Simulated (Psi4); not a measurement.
# C2H2Cl2 (trans-1,2-dichloroethylene) at HF/STO-3G

Aim: the vertical electron affinity of C2H2Cl2 (trans-1,2-dichloroethylene) at HF/STO-3G, from 2 runs. 

The results are computed with Psi4 1.11.

**Experimental background.**

Q: How strongly does each isomer bind a positron?
A: Resonant annihilation in low-pressure gas gives binding energies of 66 ± 10 meV for the cis isomer and 14 ± 3 meV for the trans isomer [1]. The cis error bar is large because of additional uncertainties in the measurement [1].

Q: What is the dipole moment?
A: Reference works give 1.90 D [2] and 1.89 D [3] for the cis isomer. In the trans isomer the dipole vanishes by symmetry.

Q: What is the polarisability?
A: A reference work gives a mean electronic polarisability of 7.78 × 10⁻²⁴ cm³ [5]. This is an older value and not a fine test of a calculation.

Q: Where does ionisation begin?
A: Photoelectron spectra taken at 22.3 eV show signal from about 9.5 eV for both isomers, due to ionisation into the X state of the cation [4]. This onset lies below the vertical ionisation energy, which is what a calculation at the fixed neutral geometry gives.

Q: Where does the molecule absorb in the ultraviolet?
A: The broad absorption peaks near 190 nm (6.5 eV) for cis and near 200 nm (6.2 eV) for trans, as quoted from earlier work [4]. Its assignment to a π → π* transition draws on calculated excitation energies [4]. A band maximum is only an approximate measure of the vertical excitation energy.

Sources

[1] "Effect of chlorination on positron binding to hydrocarbons: experiment and theory" (2021, arXiv:2104.05338)
[2] a printed reference work, on selected electric dipole moments of small molecules
[3] a printed reference work, on dipole moments and molecular geometry
[4] "Ultrafast photochemical processes in 1,2-dichloroethene measured with a universal XUV probe" (2024, doi:10.1039/d4cp02952f)
[5] a printed reference work, on dielectric and polar properties of organic molecules

This is context; the session makes no direct comparison.

### Step 1. The system as given

C2H2Cl2: 6 atoms, total charge 0, spin state singlet. SMILES: `Cl/C=C/Cl`. Geometry: relaxed at PBE0-D4/def2-TZVP.

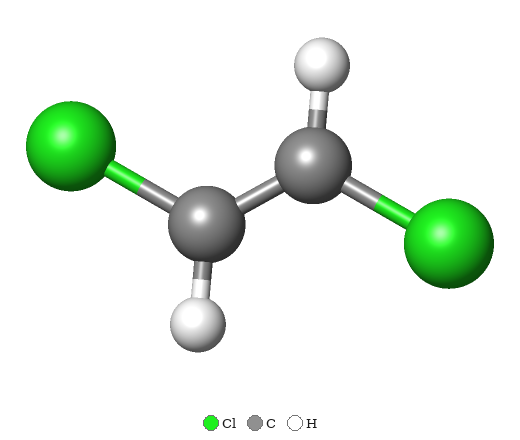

Viewed from a chosen angle; chlorine green, carbon grey, hydrogen white.

### Step 2. The energy at HF/STO-3G

input.json

```json
{
  "schema_name": "qcschema_input",
  "schema_version": 1,
  "molecule": {
    "schema_name": "qcschema_molecule",
    "schema_version": 2,
    "symbols": ["Cl", "C", "C", "Cl", "H", "H"],
    "geometry": [3.26213972, -0.50595527, 2.324571, 1.15940367, -0.4443691, -0.1379689, -1.15942257, 0.4443502, 0.13793111, -3.26219641, 0.50595527, -2.32451431, 1.87855784, -1.18102214, -1.90376679, -1.87848225, 1.18100324, 1.90376679],
    "molecular_charge": 0,
    "molecular_multiplicity": 1,
    "fix_symmetry": "c1",
    "fix_com": true,
    "fix_orientation": true
  },
  "driver": "energy",
  "model": {
    "method": "hf",
    "basis": "STO-3G"
  },
  "keywords": {
    "puream": true,
    "e_convergence": 1e-09,
    "d_convergence": 1e-08,
    "scf_type": "pk"
  }
}
```

The run is started by

```bash
$ psi4 --qcschema input.json -n 1 --memory 1600MB
```

stdout:

```text
Psi4 1.11 release

   => Loading Basis Set <=

    Name: STO-3G
    Role: ORBITAL
    Keyword: BASIS

         ---------------------------------------------------------
                                   SCF
                              RHF Reference
                        1 Threads,   1525 MiB Core
         ---------------------------------------------------------

  ==> Geometry <==

    Molecular point group: c1
    Full point group: C1

    Geometry (in Bohr), charge = 0, multiplicity = 1:

[... 88 lines left out ...]
   @RHF iter SAD:  -983.43469785094362   -9.83435e+02   0.00000e+00
[... 1 line left out ...]
   @RHF iter   2:  -985.06924783703857   -5.84103e-02   2.09714e-03 ADIIS/DIIS
[... 1 line left out ...]
   @RHF iter   4:  -985.07277583855102   -2.49931e-04   5.29854e-05 DIIS
[... 1 line left out ...]
   @RHF iter   6:  -985.07278090846262   -1.13770e-07   8.00040e-07 DIIS
[... 1 line left out ...]
   @RHF iter   8:  -985.07278090916498   -1.00044e-11   2.19154e-08 DIIS
[... 1 line left out ...]
  Energy and wave function converged.
[... 25 lines left out ...]
  @RHF Final Energy:  -985.07278090916475
[... 3 lines left out ...]
    Nuclear Repulsion Energy =            176.6549950289883952
    One-Electron Energy =               -1712.4079220890914712
    Two-Electron Energy =                 550.6801461509382989
    Total Energy =                       -985.0727809091647487

Computation Completed

Properties will be evaluated at   0.000000,   0.000000,   0.000000 [a0]

Properties computed using the SCF density matrix

 Multipole Moments:

 ------------------------------------------------------------------------------------
     Multipole            Electronic (a.u.)      Nuclear  (a.u.)        Total (a.u.)
 ------------------------------------------------------------------------------------

 L = 1.  Multiply by 2.5417464519 to convert [e a0] to [Debye]
 Dipole X            :          0.0009890           -0.0010015           -0.0000126
 Dipole Y            :          0.0001333           -0.0001323            0.0000010
 Dipole Z            :         -0.0007734            0.0007370           -0.0000364
 Magnitude           :                                                    0.0000385

 ------------------------------------------------------------------------------------

	total time  =          1 seconds =       0.02 minutes

    Psi4 run time: 0:00:00.42
```

The result, in JSON:

```text
{
 "driver": "energy",
 "model": {
  "method": "hf",
  "basis": "STO-3G"
 },
 "success": true,
 "return_result": -985.0727809091647,
 "properties": {
  "calcinfo_nbasis": 30,
  "calcinfo_nmo": 30,
  "calcinfo_nalpha": 24,
  "calcinfo_nbeta": 24,
  "calcinfo_natom": 6,
  "nuclear_repulsion_energy": 176.6549950289884,
  "return_energy": -985.0727809091647,
  "scf_one_electron_energy": -1712.4079220890915,
  "scf_two_electron_energy": 550.6801461509383,
  "scf_dipole_moment": [-1.256020573392469e-05, 1.0454859669106753e-06, -3.6386049234948814e-05],
  "scf_total_energy": -985.0727809091647,
  "scf_iterations": 9
 }
}
```

Wall time 1.1 s (1 thread of Intel Xeon 6975P-C (Granite Rapids), shared host); peak memory 0.18 GiB.

### Step 3. The doublet anion: energy and gradient at UHF/STO-3G

c2h2cl2.in

```
memory 1600 MB

molecule {
  -1 2
  Cl
  C 1 R2
  C 2 R3 1 A3
  Cl 3 R4 2 A4 1 D4
  H 2 R5 3 A5 4 D5
  H 3 R6 2 A6 5 D6

  R2 = 1.713864
  R3 = 1.322191
  A3 = 121.69134
  R4 = 1.713839
  A4 = 121.69294
  D4 = -179.99961
  R5 = 1.081631
  A5 = 123.37467
  D5 = 0.0001
  R6 = 1.081631
  A6 = 123.37188
  D6 = -179.9993
  symmetry c1
}

set basis STO-3G
set reference uhf
set puream true
set e_convergence 1e-09
set d_convergence 1e-08
set scf_type pk
set maxiter 100

e_tot, wfn = gradient("scf", return_wfn=True)
oeprop(wfn, "QUADRUPOLE", "DIPOLE", "WIBERG_LOWDIN_INDICES")
```

The run is started by

```bash
$ psi4 -n 1 c2h2cl2.in c2h2cl2.out
```

c2h2cl2.out:

```text
Psi4 1.11 release

gradient() will perform analytic gradient computation.

   => Loading Basis Set <=

    Name: STO-3G
    Role: ORBITAL
    Keyword: BASIS

         ---------------------------------------------------------
                                   SCF
                              UHF Reference
                        1 Threads,   1525 MiB Core
         ---------------------------------------------------------

  ==> Geometry <==

    Molecular point group: c1
    Full point group: C1

    Geometry (in Angstrom), charge = -1, multiplicity = 2:

[... 88 lines left out ...]
   @UHF iter SAD:  -983.43469843464675   -9.83435e+02   0.00000e+00
[... 3 lines left out ...]
   @UHF iter   4:  -984.87395082388753   -1.45078e-04   1.34764e-04 ADIIS/DIIS
[... 3 lines left out ...]
   @UHF iter   8:  -984.87398605485350   -2.31694e-10   6.71383e-08 DIIS
[... 6 lines left out ...]
   @Spin Contamination Metric:   8.051794001E-03
[... 3 lines left out ...]
   @S   Observed:                5.000000000E-01
[... 43 lines left out ...]
    One-Electron Energy =               -1726.7770877926968751
[... 26 lines left out ...]
 Dipole Y            :         -0.0000755            0.0000654           -0.0000101
[... 72 lines left out ...]
 Dipole Z            :          0.0000626           -0.0000215            0.0000412
[... 58 lines left out ...]
                 1                   2                   3                   4                   5

    1     0.00000000000000     0.46261645136652     0.01720668294290     0.00778163536254     0.00452002518636
    2     0.46261645136652     0.00000000000000     0.98118217019484     0.01720811758915     0.48812651560206
    3     0.01720668294290     0.98118217019484     0.00000000000000     0.46262417898273     0.00039112368935
    4     0.00778163536254     0.01720811758915     0.46262417898273     0.00000000000000     0.00120173490055
    5     0.00452002518636     0.48812651560206     0.00039112368935     0.00120173490055     0.00000000000000
    6     0.00120193396936     0.00039127871722     0.48812589920329     0.00452035026809     0.00371316560699

                 6

    1     0.00120193396936
    2     0.00039127871722
    3     0.48812589920329
    4     0.00452035026809
    5     0.00371316560699
    6     0.00000000000000

  Atomic Valences:

 #  #
 Irrep: 1
      1:    0.980704535948503
      2:    3.415679211376439
      3:    3.415688856672651
      4:    0.980718836272608
      5:    0.997781199867854
      6:    0.997781252194719

    Psi4 run time: 0:00:00.54
```

Run time: 1.3 s. Hardware: 1 thread of Intel Xeon 6975P-C (Granite Rapids), shared host; peak memory 0.18 GiB.

### Step 4. Summary of results

At HF/STO-3G:

```
                                         quantity          value
                    singlet C2H2Cl2: total energy  -985.07278 Eh
                   singlet C2H2Cl2: dipole moment         0.00 D
                     singlet C2H2Cl2: HOMO energy       -8.90 eV
                     singlet C2H2Cl2: LUMO energy        6.86 eV
                   singlet C2H2Cl2: HOMO–LUMO gap       15.75 eV
                      doublet anion: total energy  -984.87399 Eh
doublet anion: HOMO energy (highest over α and β)        4.07 eV
 doublet anion: LUMO energy (lowest over α and β)       17.15 eV
                              doublet anion: ⟨S²⟩          0.758
          doublet anion: largest force on an atom     7.269 eV/Å
vertical electron affinity (to the doublet anion)      -5.409 eV
```

What this shows: The anion lies 5.41 eV (125 kcal/mol) above the neutral: the electron isn't bound at this level, and such a value depends on the basis. Without diffuse functions anions come out too high. Hartree–Fock misses the correlation that binds many anions. The HOMO of this anion lies above zero, so its frontier levels hang on the basis. The HOMO (doublet anion) lies at positive energy, 4.07 eV: the electron is unbound at this level or held by a compact basis; values depend on the basis.
